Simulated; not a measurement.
# Boron trifluoride (BF₃): a spread of methods and bases

How do the results and run time of boron trifluoride (BF₃) respond when the settings are drawn wide?

Method: the settings change from run to run; program: unnamed code, Gaussian basis.

**Experimental background.**

Boron trifluoride is a planar molecule of $D_{3h}$ symmetry. A compiled B–F distance, obtained from electron diffraction and infrared data, is $1.313$ Å [8].

Compiled vibrational fundamentals for the isotopologue $^{10}$BF$_3$ are $888\ \mathrm{cm^{-1}}$ for $\nu_1$ ($A_1'$), $718\ \mathrm{cm^{-1}}$ for $\nu_2$ ($A_2''$), $1505\ \mathrm{cm^{-1}}$ for $\nu_3$ ($E'$) and $482\ \mathrm{cm^{-1}}$ for $\nu_4$ ($E'$) [6]. In absolute terms the boron mass matters most for $\nu_3$, which lies some $50\ \mathrm{cm^{-1}}$ lower in the more abundant $^{11}$BF$_3$, whereas $\nu_1$ leaves the boron atom at rest and is almost unaffected. Compared with a static calculation, vibrational averaging lengthens the bond by a few thousandths of an ångström, and anharmonicity places the fundamentals about 1–2 % below the harmonic wavenumbers.

The compiled enthalpy of formation of the gas from the elements is $-271.082\ \mathrm{kcal\,mol^{-1}}$ at 0 K [1] and $-1135.95 \pm 0.8\ \mathrm{kJ\,mol^{-1}}$ at 298.15 K [2]. The standard molar entropy of the gas at 298.15 K is given as $254.12\ \mathrm{J\,mol^{-1}\,K^{-1}}$ [5].

Compiled ionisation energies from ultraviolet photoelectron spectroscopy cover four bands. The first, assigned to $1a_2'$, has an adiabatic energy of $15.57 \pm 0.02$ eV and a vertical energy of $15.95 \pm 0.02$ eV [4]. In the same order, the values are $16.30 \pm 0.01$ and $16.67 \pm 0.01$ eV for $1e''$, $16.92 \pm 0.01$ and $17.14 \pm 0.01$ eV for $3e'$, and $18.98 \pm 0.01$ and $19.13 \pm 0.02$ eV for $1a_2''$ [4]. The assignment of the first three bands is disputed: another study gives them to $3e'$, $1a_2'$ and $1e''$, in that order [4]. The gap between adiabatic and vertical energies narrows from $0.38$ eV in the first band to $0.15$ eV in the last.

Vacuum-ultraviolet absorption was measured with synchrotron radiation on gas enriched in $^{10}$B, at pressures up to 101 kPa; the uncertainty of $\pm 0.25$ nm on each peak reflects the spectrometer resolution [3]. The absorption in this range is very weak. Peaks occur at $137.88$, $139.41$ and $140.76$ nm in one band, and at $154.56$, $157.37$ and $159.95$ nm in a second [3]. A third band has peaks at $193.97$, $195.59$, $197.04$, $198.62$, $200.16$, $201.70$ and $203.37$ nm, tentatively read as a vibrational series of a transition that changes the molecular symmetry [3]. Neighbouring peaks in this band are about $0.05$ eV apart; if the reading is right, they mark vibronic levels, and no single one gives the vertical excitation energy. At shorter wavelengths, earlier work quoted in the same paper found its longest-wavelength distinctive feature at 95 nm, with a peak cross section of 45 Mb [3].

The compiled average dipole polarizability of the ground state is $3.31 \times 10^{-24}\ \mathrm{cm^3}$ [7]. This is well above the usual electronic polarizability, about $2.4 \times 10^{-24}\ \mathrm{cm^3}$, and is unsuited to comparison with a purely electronic result.

Compiled nuclear magnetic resonance data give a $^{19}$F shift of $-131$ ppm relative to CFCl$_3$, a $^{11}$B shift of $10$ ppm relative to Et$_2$O·BF$_3$, and a one-bond $^{11}$B–$^{19}$F coupling of $15$ Hz [9].

Sources

[1] a printed reference work, on thermochemical data of barium, beryllium, bismuth, boron compounds
[2] a printed reference work, on standard thermochemical values of elements and compounds
[3] "High-resolution, vacuum-ultraviolet absorption spectrum of boron trifluoride" (2014, arXiv:1410.4737)
[4] a printed reference work, on ultraviolet photoelectron ionization energies of small molecules
[5] a printed reference work, on thermodynamic functions of common elements and compounds
[6] a printed reference work, on vibrational frequencies of planar XY3 molecules and ions
[7] a printed reference work, on average electric dipole polarizabilities of molecules
[8] a printed reference work, on gas-phase structures of small inorganic molecules
[9] a printed reference work, on NMR chemical shifts and coupling constants of heteronuclei

This is context; the session makes no direct comparison.

### 1 The relaxed structure

The structure was relaxed beforehand with PBE0-D4 in a triple-zeta def2 set.

SMILES `FB(F)F`, 4 atoms, charge 0, spin multiplicity 1.

Atoms are counted from 1 here; the program's logs count them from 0.

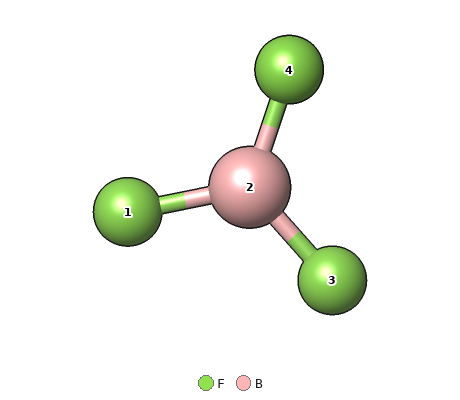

The structure; fluorine green, boron pink; atoms are numbered from 1 in the order of the file.

### 2 wB97/def2-mTZVP

Contents of in.yaml:

```yaml
crystal:
  periodic: [false, false, false]
  atoms:
    - {symbol: F, position_ang: [0.559010, 0.195568, 1.168669]}
    - {symbol: B, position_ang: [0.013881, -0.015076, -0.005049]}
    - {symbol: F, position_ang: [-0.251184, -1.238619, -0.394717]}
    - {symbol: F, position_ang: [-0.266206, 0.997826, -0.789103]}
basis:
  gaussian: {orbitals: def2-mTZVP}
hamiltonian: {xc: {name: wB97}}
```

On the command line:

```
> dft run in.yaml --threads 4 --pin off --events-out ev --progress --plain --max-ram 10444MiB
```

The program printed:

```text
Functional definition: wB97
  name "wB97"
  cite "Chai & Head-Gordon, J. Chem. Phys. 128, 084106 (2008) doi:10.1063/1.2834918"
  cite "Becke, J. Chem. Phys. 107, 8554 (1997) doi:10.1063/1.475007"
  parameter omega = 0.4/bohr
  parameter cx1 = 1.13116
  parameter cx2 = -2.74915
  parameter cx3 = 12.0900
  parameter cx4 = -5.71642
  parameter css1 = -2.55352
  parameter css2 = 11.8926
  parameter css3 = -26.9452
  parameter css4 = 17.0927
  parameter cos1 = 3.99051
  parameter cos2 = -17.0066
  parameter cos3 = 1.07292
  parameter cos4 = 8.88211
  # The coefficients of nought are those of the uniform gas.
  exchange = spin_sum(e_x_unif_sr(omega)*poly(b97_u_x, 1, cx1, cx2, cx3, cx4)) + exact_x_lr(omega)
  correlation = spin_sum(e_c_pw_same_spin*poly(b97_u_same, 1, css1, css2, css3, css4))
      + integral(e_c_pw_opposite_spin*poly(b97_u_opposite, 1, cos1, cos2, cos3, cos4))
603 factors; their error is unknown
200 factors; integrals over basis functions are off by at most 2.4e-5 eV
mean field evaluation 1: about -8831.0494 eV, gradient 4.7e1 eV
mean field evaluation 2: about -8831.5633 eV, gradient 4.7e1 eV
mean field evaluation 4: about -8834.1216 eV, gradient 3.9e-1 eV
mean field evaluation 8: about -8834.1156 eV, gradient 4.1e-3 eV
mean field -8834.11562526 eV, -324.6477612497 hartree, gradient 3.5e-5 eV, S^2 0.000000; 0 other end points of the search recorded, 0 dependent functions left out
reference -8834.11561801 eV, -324.6477609833 hartree; 16, 16 occupied and 60, 60 virtual orbitals, 603 factors
Total energy: -8834.11561801 eV, -324.6477609833 hartree
```

Wall time 0.45 s (4 threads of Intel Xeon 6975P-C, shared host).

### 3 wB97M-V/cc-pVTZ

Set apart from the defaults: multiplicity 3, the search for lower states set to off.

Edit in.yaml of step 2 so:

```diff
@@ -8,3 +8,6 @@
 basis:
-  gaussian: {orbitals: def2-mTZVP}
-hamiltonian: {xc: {name: wB97}}
+  gaussian: {orbitals: cc-pVTZ}
+magnetization: {spin_polarized: true, initial_magnetization: 2}
+hamiltonian: {xc: {name: wB97M-V}}
+scf: {lower_state_search: off}
+output: {forces: true}
```

Same command.

The program printed (excerpt; [...] marks lines left out):

```text
Functional definition: wB97M-V
  name "wB97M-V"
  cite "Mardirossian & Head-Gordon, J. Chem. Phys. 144, 214110 (2016) doi:10.1063/1.4952647"
  cite "Becke, J. Chem. Phys. 107, 8554 (1997) doi:10.1063/1.475007"
  cite "Vydrov & Van Voorhis, J. Chem. Phys. 133, 244103 (2010) doi:10.1063/1.3521275"
  # Of w^i u^j: cxij and so on, Table III.
[...]
  gx(w, u) = 1 - cx + cx01*u + cx10*w
  gss(w, u) = css00 + css04*u^4 + css10*w + css20*w^2 + css43*w^4*u^3
  gos(w, u) = cos00 + cos10*w + (cos20 + cos21*u)*w^2 + (cos60 + cos61*u)*w^6
[...]
      + integral(e_c_pw_mod_opposite_spin*gos(b97_w_opposite, b97_u_opposite)) + vv10(b, c)
[...]
650 factors; their error is unknown
120 factors; integrals over basis functions are off by at most 6.2e-6 eV
[...]
mean field -8822.29482615 eV, -324.2133548947 hartree, gradient 2.2e-6 eV, S^2 2.007909; 0 other end points of the search recorded, 0 dependent functions left out
[...]
reference -8822.29486113 eV, -324.2133561805 hartree; 17, 15 occupied and 103, 105 virtual orbitals, 650 factors
Total energy: -8822.29486113 eV, -324.2133561805 hartree
Atom 0 at     0.559010     0.195568     1.168669 Å, force     1.668279     0.644782     3.592425 eV/Å
Atom 1 at     0.013881    -0.015076    -0.005049 Å, force     0.000620    -0.000168    -0.000167 eV/Å
Atom 2 at    -0.251184    -1.238619    -0.394717 Å, force    -0.811467    -3.744815    -1.192600 eV/Å
Atom 3 at    -0.266206     0.997826    -0.789103 Å, force    -0.857432     3.100201    -2.399658 eV/Å
Dipole moment:    -0.000039     0.000008     0.000013 e Å
Checks for a lower state left out: stability, starts, cluster_reference, orbital_swaps, neighbouring_geometries, increment
```

Wall time 2.6 s (4 threads of Intel Xeon 6975P-C, shared host).

Largest force 4.013 eV/Å, dipole 0.00 D, ⟨S²⟩ 2.008.

### 4 rPW86-PBE/def2-mTZVP

This run has unrestricted orbitals, coordinates scaled by 1.05, D4 dispersion, relativity set to none.

Contents of in.yaml:

```yaml
crystal:
  periodic: [false, false, false]
  atoms:
    - {symbol: F, position_ang: [0.586960, 0.205346, 1.227103]}
    - {symbol: B, position_ang: [0.014575, -0.015830, -0.005302]}
    - {symbol: F, position_ang: [-0.263743, -1.300550, -0.414453]}
    - {symbol: F, position_ang: [-0.279516, 1.047717, -0.828558]}
basis:
  gaussian: {orbitals: def2-mTZVP}
magnetization: {spin_polarized: true, initial_magnetization: 0}
hamiltonian: {xc: {name: rPW86-PBE}, dispersion: d4, pseudopotentials: {relativity: none}}
output: {forces: true}
```

The command is unchanged.

The program printed (excerpt; [...] marks lines left out):

```text
Functional definition: rPW86-PBE
  name "rPW86-PBE"
  cite "Murray, Lee & Langreth, J. Chem. Theory Comput. 5, 2754 (2009) doi:10.1021/ct900365q"
  cite "Perdew, Burke & Ernzerhof, Phys. Rev. Lett. 77, 3865 (1996) doi:10.1103/PhysRevLett.77.3865"
  parent pbe
[...]
603 factors; their error is unknown
[...]
mean field -8849.81587256 eV, -325.2247346959 hartree, gradient 2.1e-5 eV, S^2 0.000000; 0 other end points of the search recorded, 0 dependent functions left out
[...]
reference -8849.81595178 eV, -325.2247376073 hartree; 16, 16 occupied and 60, 60 virtual orbitals, 603 factors
Total energy: -8849.86151506 eV, -325.2264120269 hartree
Atom 0 at     0.586960     0.205346     1.227103 Å, force    -0.843609    -0.326031    -1.816439 eV/Å
Atom 1 at     0.014575    -0.015830    -0.005302 Å, force    -0.000127     0.000082    -0.000009 eV/Å
Atom 2 at    -0.263743    -1.300550    -0.414453 Å, force     0.410249     1.893525     0.603062 eV/Å
Atom 3 at    -0.279516     1.047717    -0.828558 Å, force     0.433487    -1.567575     1.213387 eV/Å
Dipole moment:     0.000007    -0.000004    -0.000000 e Å
```

Run time: 0.95 s. Hardware: 4 threads of Intel Xeon 6975P-C, shared host.

Largest force 2.029 eV/Å, dipole 0.00 D, ⟨S²⟩ 0.000.

### 5 SPW92/pcseg-2

Set apart from the defaults: multiplicity 3.

Contents of in.yaml:

```yaml
crystal:
  periodic: [false, false, false]
  atoms:
    - {symbol: F, position_ang: [0.559010, 0.195568, 1.168669]}
    - {symbol: B, position_ang: [0.013881, -0.015076, -0.005049]}
    - {symbol: F, position_ang: [-0.251184, -1.238619, -0.394717]}
    - {symbol: F, position_ang: [-0.266206, 0.997826, -0.789103]}
basis:
  gaussian: {orbitals: pcseg-2}
magnetization: {spin_polarized: true, initial_magnetization: 2}
hamiltonian: {xc: {name: SPW92}}
output: {forces: true}
```

Same command.

The program printed (excerpt; [...] marks lines left out):

```text
Functional definition: SPW92
  name "SPW92"
  cite "Dirac, Proc. Camb. Phil. Soc. 26, 376 (1930) doi:10.1017/S0305004100016108"
  cite "Slater, Phys. Rev. 81, 385 (1951) doi:10.1103/PhysRev.81.385"
  cite "Perdew & Wang, Phys. Rev. B 45, 13244 (1992) doi:10.1103/PhysRevB.45.13244"
[...]
643 factors; their error is unknown
[...]
mean field -8766.89881207 eV, -322.1775889261 hartree, gradient 5.6e-6 eV, S^2 2.001873; 9 other end points of the search recorded, 0 dependent functions left out
[...]
reference -8766.89884961 eV, -322.1775903059 hartree; 17, 15 occupied and 103, 105 virtual orbitals, 643 factors
Total energy: -8766.89884961 eV, -322.1775903059 hartree
Atom 0 at     0.559010     0.195568     1.168669 Å, force     1.524009     0.588959     3.281763 eV/Å
Atom 1 at     0.013881    -0.015076    -0.005049 Å, force     0.000508     0.000033    -0.000293 eV/Å
Atom 2 at    -0.251184    -1.238619    -0.394717 Å, force    -0.741266    -3.420987    -1.089410 eV/Å
Atom 3 at    -0.266206     0.997826    -0.789103 Å, force    -0.783252     2.831996    -2.192059 eV/Å
Dipole moment:    -0.000051     0.000004     0.000022 e Å
```

Wall time 2.7 s (4 threads of Intel Xeon 6975P-C, shared host).

Largest force 3.666 eV/Å, dipole 0.00 D, ⟨S²⟩ 2.002.

[end of part 1 of 2]
